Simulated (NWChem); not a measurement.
# One shape, several levels: SF2 (sulfur difluoride)

We compute a comparison of 3 runs (B3LYP/6-31G*, B3LYP/6-311G**, M06-2X/def2-TZVP) of SF2 (sulfur difluoride). 

Program for the calculation: NWChem 7.3.0.

4 further runs of the same task are left out: 1 that didn't finish, 3 set aside as unsound or not needed. Runs told in other sessions of the task aren't counted.

**Experimental background.**

Sulfur difluoride (SF$_2$), free molecule

Sulfur difluoride is a bent triatomic molecule with a singlet ground state, $\tilde{X}\,^1A_1$ [5]. The data below refer to the gas, except for one set of vibrational frequencies measured in a matrix.

Microwave spectroscopy gives an S–F bond length of $1.5921$ Å and an F–S–F angle of $98.20^\circ$, as compiled in a reference work [2]. A second compilation lists $158.8$ pm and $98^\circ$ [1]. The two lengths differ by about $0.4$ pm, while the angles agree to the nearest degree.

The electric dipole moment is tabulated as $3.50 \times 10^{-30}$ C m [3] and as $1.05$ D [4], which are the same value to the precision quoted.

For the vibrational fundamentals of the ground state, a compilation of gas-phase spectroscopy gives $840$ cm$^{-1}$ for the symmetric stretch $\nu_1$, $357$ cm$^{-1}$ for the bend $\nu_2$ and $809$ cm$^{-1}$ for the antisymmetric stretch $\nu_3$ [7]. Later high-resolution work on the gas places $\nu_3$ a few wavenumbers higher. Compiled values for the matrix-isolated molecule are $825.4$, $357.5$ and $799.2$ cm$^{-1}$ in the same order [6]. The matrix values of the two stretches are thus lower by about $15$ and $10$ cm$^{-1}$, whereas the bend is almost unchanged. Anharmonicity puts the observed stretching fundamentals below the corresponding harmonic frequencies, by roughly $10$ cm$^{-1}$.

Three $5p$ Rydberg states have been observed by mass-selective (3+1) resonance-enhanced multiphoton ionization of $^{32}$SF$_2$, made by a pulsed discharge through SF$_6$ and argon in a molecular beam [5]. Their 0–0 band origins, given as three-photon energies above the vibrationless level of the ground state, are $71837$ cm$^{-1}$ for $\tilde{K}(5p_1)$, $72134$ cm$^{-1}$ for $\tilde{L}(5p_2)$ and $72336$ cm$^{-1}$ for $\tilde{M}(5p_3)$ [5]. These are energies between vibrational levels, and neither vertical excitation energies nor maxima of one-photon absorption. The symmetric S–F stretch, read from the band intervals of each progression, is $915$ cm$^{-1}$ in $\tilde{K}$, $912$ cm$^{-1}$ in $\tilde{L}$ and $926$ cm$^{-1}$ in $\tilde{M}$ [5]. These three frequencies describe the excited states and are to be compared with calculations on those states, not on the ground state.

Sources

[1] a printed reference work, on bonding and geometry of period 3 fluorides
[2] a printed reference work, on gas-phase molecular structures of inorganic molecules
[3] a printed reference work, on dipole and quadrupole moments of gas molecules
[4] a printed reference work, on electric dipole moments of small molecules
[5] "Observation of the 5p Rydberg states of sulfur difluoride radical by resonance-enhanced multiphoton ionization spectroscopy" (2008, arXiv:0808.1200)
[6] a printed reference work, on vibrational frequencies of triatomic metal halide molecules
[7] a printed reference work, on vibrational frequencies of triatomic metal halides

This is context; the session makes no direct comparison.

## Step 1: The molecule

SF2 has 3 atoms, charge 0, and is taken as a singlet. SMILES: `FSF`. The coordinates come from a PBE0-D4/def2-TZVP relaxation.

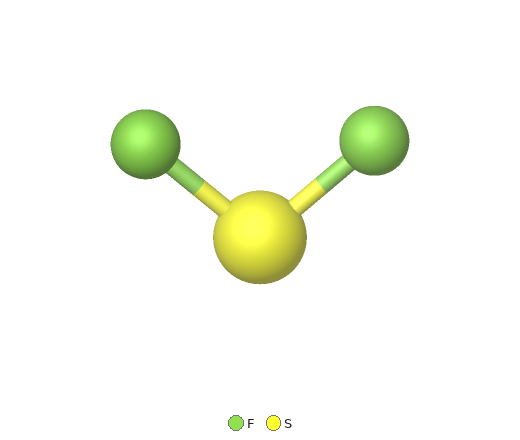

Viewed from a chosen angle; fluorine green, sulfur yellow.

## Step 2: Energy and gradient at B3LYP/6-31G(d) (Cartesian functions) (run 1)

f2s.nw reads:

```
start f2s
memory stack 880 mb heap 220 mb global 1100 mb

geometry noautosym nocenter noautoz
 F     0.440140    1.116450    0.365400
 S    -0.601990    0.126530   -0.315250
 F     0.161840   -1.242970   -0.050150
end

basis "ao basis" cartesian
 * library 6-31G*
end

dft
 xc b3lyp
 grid xfine
 convergence energy 1e-08
 maxiter 100
 mulliken
end

task dft gradient
```

Started as:

```console
nwchem f2s.nw > f2s.out
```

What it wrote:

```text
[...]
          Wavefunction type:  closed shell.
          No. of atoms     :     3
          No. of electrons :    34
[...]
          Charge           :     0
          Spin multiplicity:     1
[...]
          AO basis - number of functions:    49
[...]
              XC Information
              --------------
                         B3LYP Method XC Potential
                     Hartree-Fock (Exact) Exchange  0.200
                        Slater Exchange Functional  0.800 local
                    Becke 1988 Exchange Functional  0.720 non-local
              Lee-Yang-Parr Correlation Functional  0.810
                  VWN I RPA Correlation Functional  0.190 local
[...]
 d= 0,ls=0.0,diis     1   -597.7252336664 -7.11D+02  2.69D-02  7.08D-01     2.0
[...]
 d= 0,ls=0.0,diis     8   -597.7965244815 -4.22D-10  2.50D-07  1.55D-10    12.5
         Total DFT energy =     -597.796524481509
      One electron energy =    -1054.063435519229
           Coulomb energy =      389.312712516168
    Exchange-Corr. energy =      -46.646950754600
 Nuclear repulsion energy =      113.601149276152
[...]
      Total Density - Mulliken Population Analysis
     ---------------------------------------------
    Atom       Charge   Shell Charges
 -----------   ------   -------------------------------------------------------
    1 F    9     9.32   1.99  0.96  3.29  0.95  2.05  0.07
    2 S   16    15.36   2.00  1.99  5.97  1.50  2.62  0.45  0.74  0.10
    3 F    9     9.32   1.99  0.96  3.29  0.95  2.05  0.07
[...]
  wavefunction    = closed shell
                         DFT ENERGY GRADIENTS
    atom               coordinates                        gradient
                 x          y          z           x          y          z
   1 F       0.831744   2.109785   0.690506   -0.014189  -0.016424  -0.009596
   2 S      -1.137596   0.239107  -0.595736    0.023912  -0.005028   0.012522
   3 F       0.305833  -2.348873  -0.094770   -0.009723   0.021452  -0.002926
[...]
```

Run time: 17 s. Hardware: 1 thread of AMD EPYC, shared host; peak memory 0.12 GiB.

## Step 3: Energy and gradient at B3LYP/6-311G(d,p) (run 2)

f2s.nw reads:

```
start f2s
memory 2200 mb
charge 0
geometry units au noautosym nocenter noautoz
  F    0.83174406   2.10978473   0.69050593
  S   -1.13759623   0.23910705  -0.59573616
  F    0.30583328  -2.34887288  -0.09476977
end
basis spherical bse
  * library 6-311G**
end
dft
  xc b3lyp
  grid xfine
  convergence energy 1e-08
  maxiter 100
  mulliken
end
task dft gradient
```

Started as:

```console
nwchem f2s.nw > f2s.out
```

What it wrote:

```text
[...]
          Wavefunction type:  closed shell.
          No. of atoms     :     3
          No. of electrons :    34
[...]
          Charge           :     0
          Spin multiplicity:     1
[...]
          AO basis - number of functions:    62
[...]
              XC Information
              --------------
                         B3LYP Method XC Potential
                     Hartree-Fock (Exact) Exchange  0.200
                        Slater Exchange Functional  0.800 local
                    Becke 1988 Exchange Functional  0.720 non-local
              Lee-Yang-Parr Correlation Functional  0.810
                  VWN I RPA Correlation Functional  0.190 local
[...]
 d= 0,ls=0.0,diis     1   -597.7984013967 -7.11D+02  1.57D-02  1.44D+00     2.5
[...]
 d= 0,ls=0.0,diis     8   -597.8828445658  1.57D-09  1.27D-06  4.60D-08    14.8
         Total DFT energy =     -597.882844565806
      One electron energy =    -1054.069748730171
           Coulomb energy =      389.269683302375
    Exchange-Corr. energy =      -46.683920183029
 Nuclear repulsion energy =      113.601141045020
[...]
      Total Density - Mulliken Population Analysis
     ---------------------------------------------
    Atom       Charge   Shell Charges
 -----------   ------   -------------------------------------------------------
    1 F    9     9.32   1.08  0.92  1.18  1.10  2.31  0.87  1.85  0.01
    2 S   16    15.37   0.77  1.19  0.93  1.06  1.22  0.70  1.86  4.02  0.98  2.08  0.38  0.18
    3 F    9     9.32   1.08  0.92  1.18  1.10  2.31  0.87  1.85  0.01
[...]
  wavefunction    = closed shell
                         DFT ENERGY GRADIENTS
    atom               coordinates                        gradient
                 x          y          z           x          y          z
   1 F       0.831744   2.109785   0.690506   -0.016304  -0.017942  -0.010922
   2 S      -1.137596   0.239107  -0.595736    0.027690  -0.005822   0.014500
   3 F       0.305833  -2.348873  -0.094770   -0.011386   0.023765  -0.003578
[...]
```

Run time: 20 s. Hardware: 1 thread of AMD EPYC, shared host; peak memory 0.12 GiB.

## Step 4: Energy and gradient at M06-2X/def2-TZVP (run 3)

f2s.nw reads:

```
start f2s
memory stack 880 mb heap 220 mb global 1100 mb

geometry units angstroms noautosym nocenter noautoz
  F        0.440140       1.116450       0.365400
  S       -0.601990       0.126530      -0.315250
  F        0.161840      -1.242970      -0.050150
end

basis spherical bse
  * library def2-TZVP
end

dft
  xc m06-2x
  grid fine
  convergence energy 1e-08
  iterations 100
  mulliken
end

task dft gradient
```

Started as:

```console
nwchem f2s.nw > f2s.out
```

What it wrote:

```text
[...]
          Wavefunction type:  closed shell.
          No. of atoms     :     3
          No. of electrons :    34
[...]
          Charge           :     0
          Spin multiplicity:     1
[...]
          AO basis - number of functions:    99
[...]
              XC Information
              --------------
                       M06-2X Method XC Functional
                     Hartree-Fock (Exact) Exchange  0.540
                        M06-2X Exchange Functional  1.000
                      M06-2X Correlation Potential  1.000
[...]
 d= 0,ls=0.0,diis     1   -597.7694338157 -7.11D+02  7.86D-03  9.82D-01     5.4
[...]
 d= 0,ls=0.0,diis     8   -597.8416338713 -2.63D-09  3.32D-07  2.39D-09    33.2
         Total DFT energy =     -597.841633871310
      One electron energy =    -1053.932398760497
           Coulomb energy =      389.036690018132
    Exchange-Corr. energy =      -46.547074405097
 Nuclear repulsion energy =      113.601149276152
[...]
      Total Density - Mulliken Population Analysis
     ---------------------------------------------
    Atom       Charge   Shell Charges
 -----------   ------   -------------------------------------------------------
    1 F    9     9.21   0.77  1.20  0.62  0.97  0.36  2.25  2.15  0.88  0.00  0.01  0.00
    2 S   16    15.57   2.01  0.47  1.49  1.16  0.80  4.19  1.67  0.87  1.91  0.65  0.10  0.20  0.06
    3 F    9     9.21   0.77  1.20  0.62  0.97  0.36  2.25  2.15  0.88  0.00  0.01  0.00
[...]
  wavefunction    = closed shell
                         DFT ENERGY GRADIENTS
    atom               coordinates                        gradient
                 x          y          z           x          y          z
   1 F       0.831744   2.109785   0.690506    0.001080   0.003003   0.000926
   2 S      -1.137596   0.239107  -0.595736   -0.001415   0.000295  -0.000741
   3 F       0.305833  -2.348873  -0.094770    0.000335  -0.003298  -0.000185
[...]
```

Run time: 50 s. Hardware: 1 thread of AMD EPYC, shared host; peak memory 0.13 GiB.

## Step 5: All runs side by side

```
run                               level  Cartesian functions  integration grid  energy (Eh)  dipole moment (D)  HOMO energy (eV)  LUMO energy (eV)  wall time
  1  B3LYP/6-31G* (Cartesian functions)                  yes             xfine  -597.796524               1.14             -6.60             -1.49       17 s
  2                      B3LYP/6-311G**                   no             xfine  -597.882845               1.46             -6.97             -1.93       20 s
  3                    M06-2X/def2-TZVP                   no              fine  -597.841634               1.22             -8.61             -0.59       50 s
```

## Step 6: Results

```
                       quantity          value
            run 3: total energy  -597.84163 Eh
           run 3: dipole moment         1.22 D
             run 3: HOMO energy       -8.61 eV
             run 3: LUMO energy       -0.59 eV
           run 3: HOMO–LUMO gap        8.01 eV
run 3: largest force on an atom     0.171 eV/Å
```

**Reading.** The dipole moment (its size) runs from 1.14 D (B3LYP/6-31G*) to 1.46 D (B3LYP/6-311G**). The HOMO–LUMO gap runs from 5.04 eV (B3LYP/6-311G**) to 8.01 eV (M06-2X/def2-TZVP). The two ends differ in method and basis. Totals of different functionals can't be ranked against each other. All runs together took 87 s, the longest 50 s.
